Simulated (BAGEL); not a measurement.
# BH (SMILES [BH]), step by step

We compute the energy (HF/6-311+G**), then a single-point energy (NEVPT2(2,2)/6-311+G**) of BH. 

Program for the calculation: BAGEL 1.2.2.

8 further runs of the same task are left out: 4 that didn't finish, 4 set aside as unsound or not needed.

**What is known from experiment.**

The sharpest test is rotational. For ¹¹BH in its ground state, X¹Σ⁺ (v=0), the J=1–0 transition lies at 708309.211 MHz with hyperfine structure removed, uncertain by 9 kHz [5]. It was measured by millimetre-wave spectroscopy with fluorescence detection, in a supersonic beam made by photodissociating diborane in argon [5]. The frequency is close to 2B₀, not B₀ itself.

The same work gives ground-state ¹¹B constants: a quadrupole coupling eq₀Q of −6.43 ± 0.05 MHz and a nuclear spin-rotation constant of 0.410 ± 0.005 MHz [5]. Both test a calculation to about 1%.

Constants for the excited A¹Π (v=0) state come from fitting six components to the optical R(0) line [5] and are much coarser. The ¹¹B quadrupole couplings are eq₀Q = 30 ± 6 MHz and eq₂Q = −27 ± 6 MHz [5], good only for a rough comparison, and the sign and size of eq₂Q depend on the convention used to define it. The nuclear spin–electron orbital constants are 108 ± 11 MHz for ¹¹B and 36 ± 5 MHz for ¹H [5].

Reference works give a bond length of 1.232 Å [4] or 1.233 Å [6], and a harmonic frequency ωₑ of 2366.9 cm⁻¹ [4]. The latter compares directly with a computed harmonic frequency, not with an observed fundamental.

The compiled thermochemistry is looser. The standard enthalpy of formation of the gas is given as 443 ± 8 kJ/mol [1]; an older figure is 449.61 kJ/mol at 298 K [2, 3], with 446.4 kJ/mol at 0 K [3]. The older 298 K figure falls within the uncertainty of the first, so these values cannot separate methods that differ by a few kJ/mol.

The compiled bond enthalpy at 298 K is 79 ± 1 kcal/mol [7], and the atomization energy is 79.1 kcal/mol [8]. Both are old and appear low, since later work gives about 82 kcal/mol.

Zero-point motion, absent from a static calculation, lowers the dissociation energy by roughly 3 kcal/mol and the rotational frequency by roughly 2%.

Sources

[1] a printed reference work, on thermochemical and electrochemical data tables
[2] a printed reference work, on thermochemical data of aluminium and boron compounds
[3] a printed reference work, on gas-phase heats of formation of small molecules
[4] a printed reference work, on ab initio calculations of small molecule properties
[5] "Vibrational branching ratios and hyperfine structure of $^{11}$BH and its suitability for laser cooling" (2014, arXiv:1404.6174)
[6] a printed reference work, on bond force constants and lengths of diatomic molecules
[7] a printed reference work, on ionic radii and diatomic bond strengths tables
[8] a printed reference work, on bond energies and atomization of binary compounds

The runs below aren't set against these values.

## 1. The structure to begin with

BH has 2 atoms, charge 0, and is taken as a singlet. As SMILES, `[BH]`. The bond length is the one measured for the parent species.

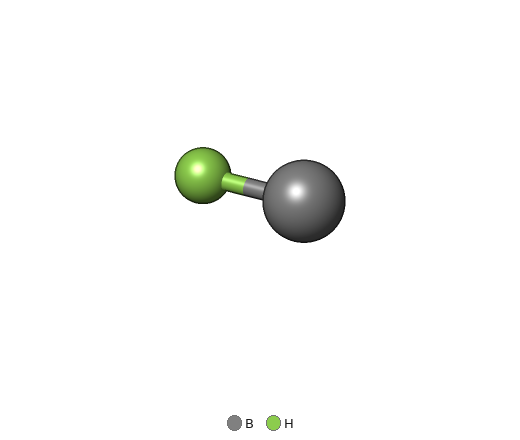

The structure, seen from a chosen angle (boron grey, hydrogen green).

## 2. The energy at HF/6-311+G(d,p) (density fitting with tzvpp-jkfit) (run 1)

File calc.json:

```json
{ "bagel" : [

{
  "title" : "molecule",
  "basis" : "6-311+gss.json",
  "df_basis" : "tzvpp-jkfit",
  "angstrom" : false,
  "geometry" : [
    { "atom" : "B", "xyz" : [     0.00000000,     0.00000000,     0.00000000 ] },
    { "atom" : "H", "xyz" : [     0.00000000,     0.00000000,     2.32889848 ] }
  ]
},

{
  "title" : "hf"
},

{
  "title" : "print",
  "file" : "orbitals.molden",
  "orbitals" : true
}

]}
```

The basis set 6-311+G** is read from a file made from the Basis Set Exchange's data (not shown).

Run with:

```bash
BAGEL_NUM_THREADS=1 BAGEL calc.json > calc.out
```

Log:

```text
* using 1 threads per process

  ===============================================================
  ===============================================================

  *** Geometry ***

  { "atom" : "B", "xyz" : [      0.000000,      0.000000,      0.000000 ] },
  { "atom" : "H", "xyz" : [      0.000000,      0.000000,      2.328898 ] },

  Number of auxiliary basis functions:       93

  Since a DF basis is specified, we compute 2- and 3-index integrals:
    o Being stored without compression. Storage requirement is 0.001 GB

  Number of basis functions:       28
  Number of electrons      :        6

    * METHOD: MOLECULE                             0.01

  *** RHF ***

  === Nuclear Repulsion ===
     2.1469377231

      * DIIS with orbital gradients will be used.

  === RHF iteration (6-311+gss.json) ===
      0        -25.10680161          0.01703212           0.00
      1        -25.12552568          0.00436674           0.00
      2        -25.12789178          0.00107413           0.00
      3        -25.12808749          0.00018073           0.00
      4        -25.12809534          0.00002129           0.00
      5        -25.12809546          0.00000353           0.00
      6        -25.12809547          0.00000043           0.00
      7        -25.12809547          0.00000007           0.00
      8        -25.12809547          0.00000001           0.00
    * SCF iteration converged.

    * Permanent dipole moment:
           (    0.000000,    -0.000000,    -0.697393) a.u.

    * METHOD: HF                                   0.02

    * METHOD: PRINT                                0.00

  ===============================================================
```

It took 0.36 s on 1 thread of Intel Xeon 6975P-C (Granite Rapids), shared host; peak memory 0.15 GiB.

## 3. The energy at NEVPT2(2,2)/6-311+G(d,p) (density fitting with tzvpp-jkfit, 2 states averaged) (run 2)

File calc.json:

```json
{ "bagel" : [

{
  "title" : "molecule",
  "basis" : "6-311+gss.json",
  "df_basis" : "tzvpp-jkfit",
  "geometry" : [
    { "atom" : "B", "xyz" : [  0.00000000,  0.00000000,  0.00000000 ] },
    { "atom" : "H", "xyz" : [  0.00000000,  0.00000000,  2.32889848 ] }
  ]
},
{
  "title" : "hf",
  "charge" : 0
},
{
  "title" : "casscf",
  "nstate" : 2,
  "nact" : 2,
  "nclosed" : 2,
  "charge" : 0,
  "active" : [2, 10],
  "maxiter" : 200,
  "natocc" : true
},
{
  "title" : "nevpt2",
  "nstate" : 2,
  "nact" : 2,
  "nclosed" : 2,
  "charge" : 0,
  "active" : [2, 10],
  "maxiter" : 200,
  "natocc" : true,
  "ncore" : 1
}

]}
```

The basis set 6-311+G** is read from a file made from the Basis Set Exchange's data (not shown).

Run with:

```bash
BAGEL_NUM_THREADS=1 BAGEL calc.json > calc.out
```

Log:

```text
* using 1 threads per process

  ===============================================================
  ===============================================================

  *** Geometry ***

  { "atom" : "B", "xyz" : [      0.000000,      0.000000,      0.000000 ] },
  { "atom" : "H", "xyz" : [      0.000000,      0.000000,      2.328898 ] },

  Number of auxiliary basis functions:       93

  Since a DF basis is specified, we compute 2- and 3-index integrals:
    o Being stored without compression. Storage requirement is 0.001 GB

  Number of basis functions:       28
  Number of electrons      :        6

    * METHOD: MOLECULE                             0.01

  *** RHF ***

  === Nuclear Repulsion ===
     2.1469377231

      * DIIS with orbital gradients will be used.

[... 6 lines left out ...]
    * SCF iteration converged.
[... 1 line left out ...]
    * Permanent dipole moment:
[... 27 lines left out ...]
    * Second-order optimization converged. *
[... 1 line left out ...]
     guess   0:   closed 1.                   open ..
     guess   1:   closed ..                   open 11

  === FCI iteration ===

      0  0       -25.12055864     1.66e-03      0.00
      0  1       -24.90598611     4.85e-05      0.00

      1  0 *     -25.12057432     1.02e-15      0.00
      1  1 *     -24.90598613     3.38e-16      0.00

     * ci vector, state   0, <S^2> = 0.0000
       2.     0.9990956432

     * ci vector, state   1, <S^2> = 0.0000
       ba     0.7064752418
       ab     0.7064752418

    * METHOD: CASSCF                               0.04

    * freezing 1 orbital

  === DF-NEVPT2 calculation ===

    * 3-index integral transformation done
    * assembly done

      NEVPT2 state 0 correlation energy:   -0.0668715855      0.00

          (+0)     -0.0200536365
          (+0)'    -0.0031922871
          (+1)     -0.0010188961
          (+1)'    -0.0004171004
          (+2)     -0.0001192942
          (-1)     -0.0195187814
          (-1)'    -0.0049359376
          (-2)     -0.0176156522

      NEVPT2 state 0 total energy:        -25.1874459066

    * METHOD: NEVPT2                               0.00

  ===============================================================
```

It took 0.44 s on 1 thread of Intel Xeon 6975P-C (Granite Rapids), shared host; peak memory 0.15 GiB.

## 4. Summary of results

| quantity | value |
| --- | --- |
| run 1, HF/6-311+G**: total energy | -25.12810 Eh |
| run 1, HF/6-311+G**: dipole moment | 1.77 D |
| run 1, HF/6-311+G**: HOMO energy | -9.46 eV |
| run 1, HF/6-311+G**: LUMO energy | 0.84 eV |
| run 1, HF/6-311+G**: HOMO–LUMO gap | 10.30 eV |
| run 2, NEVPT2(2,2)/6-311+G**: energy of root 0 | -25.18745 Eh |
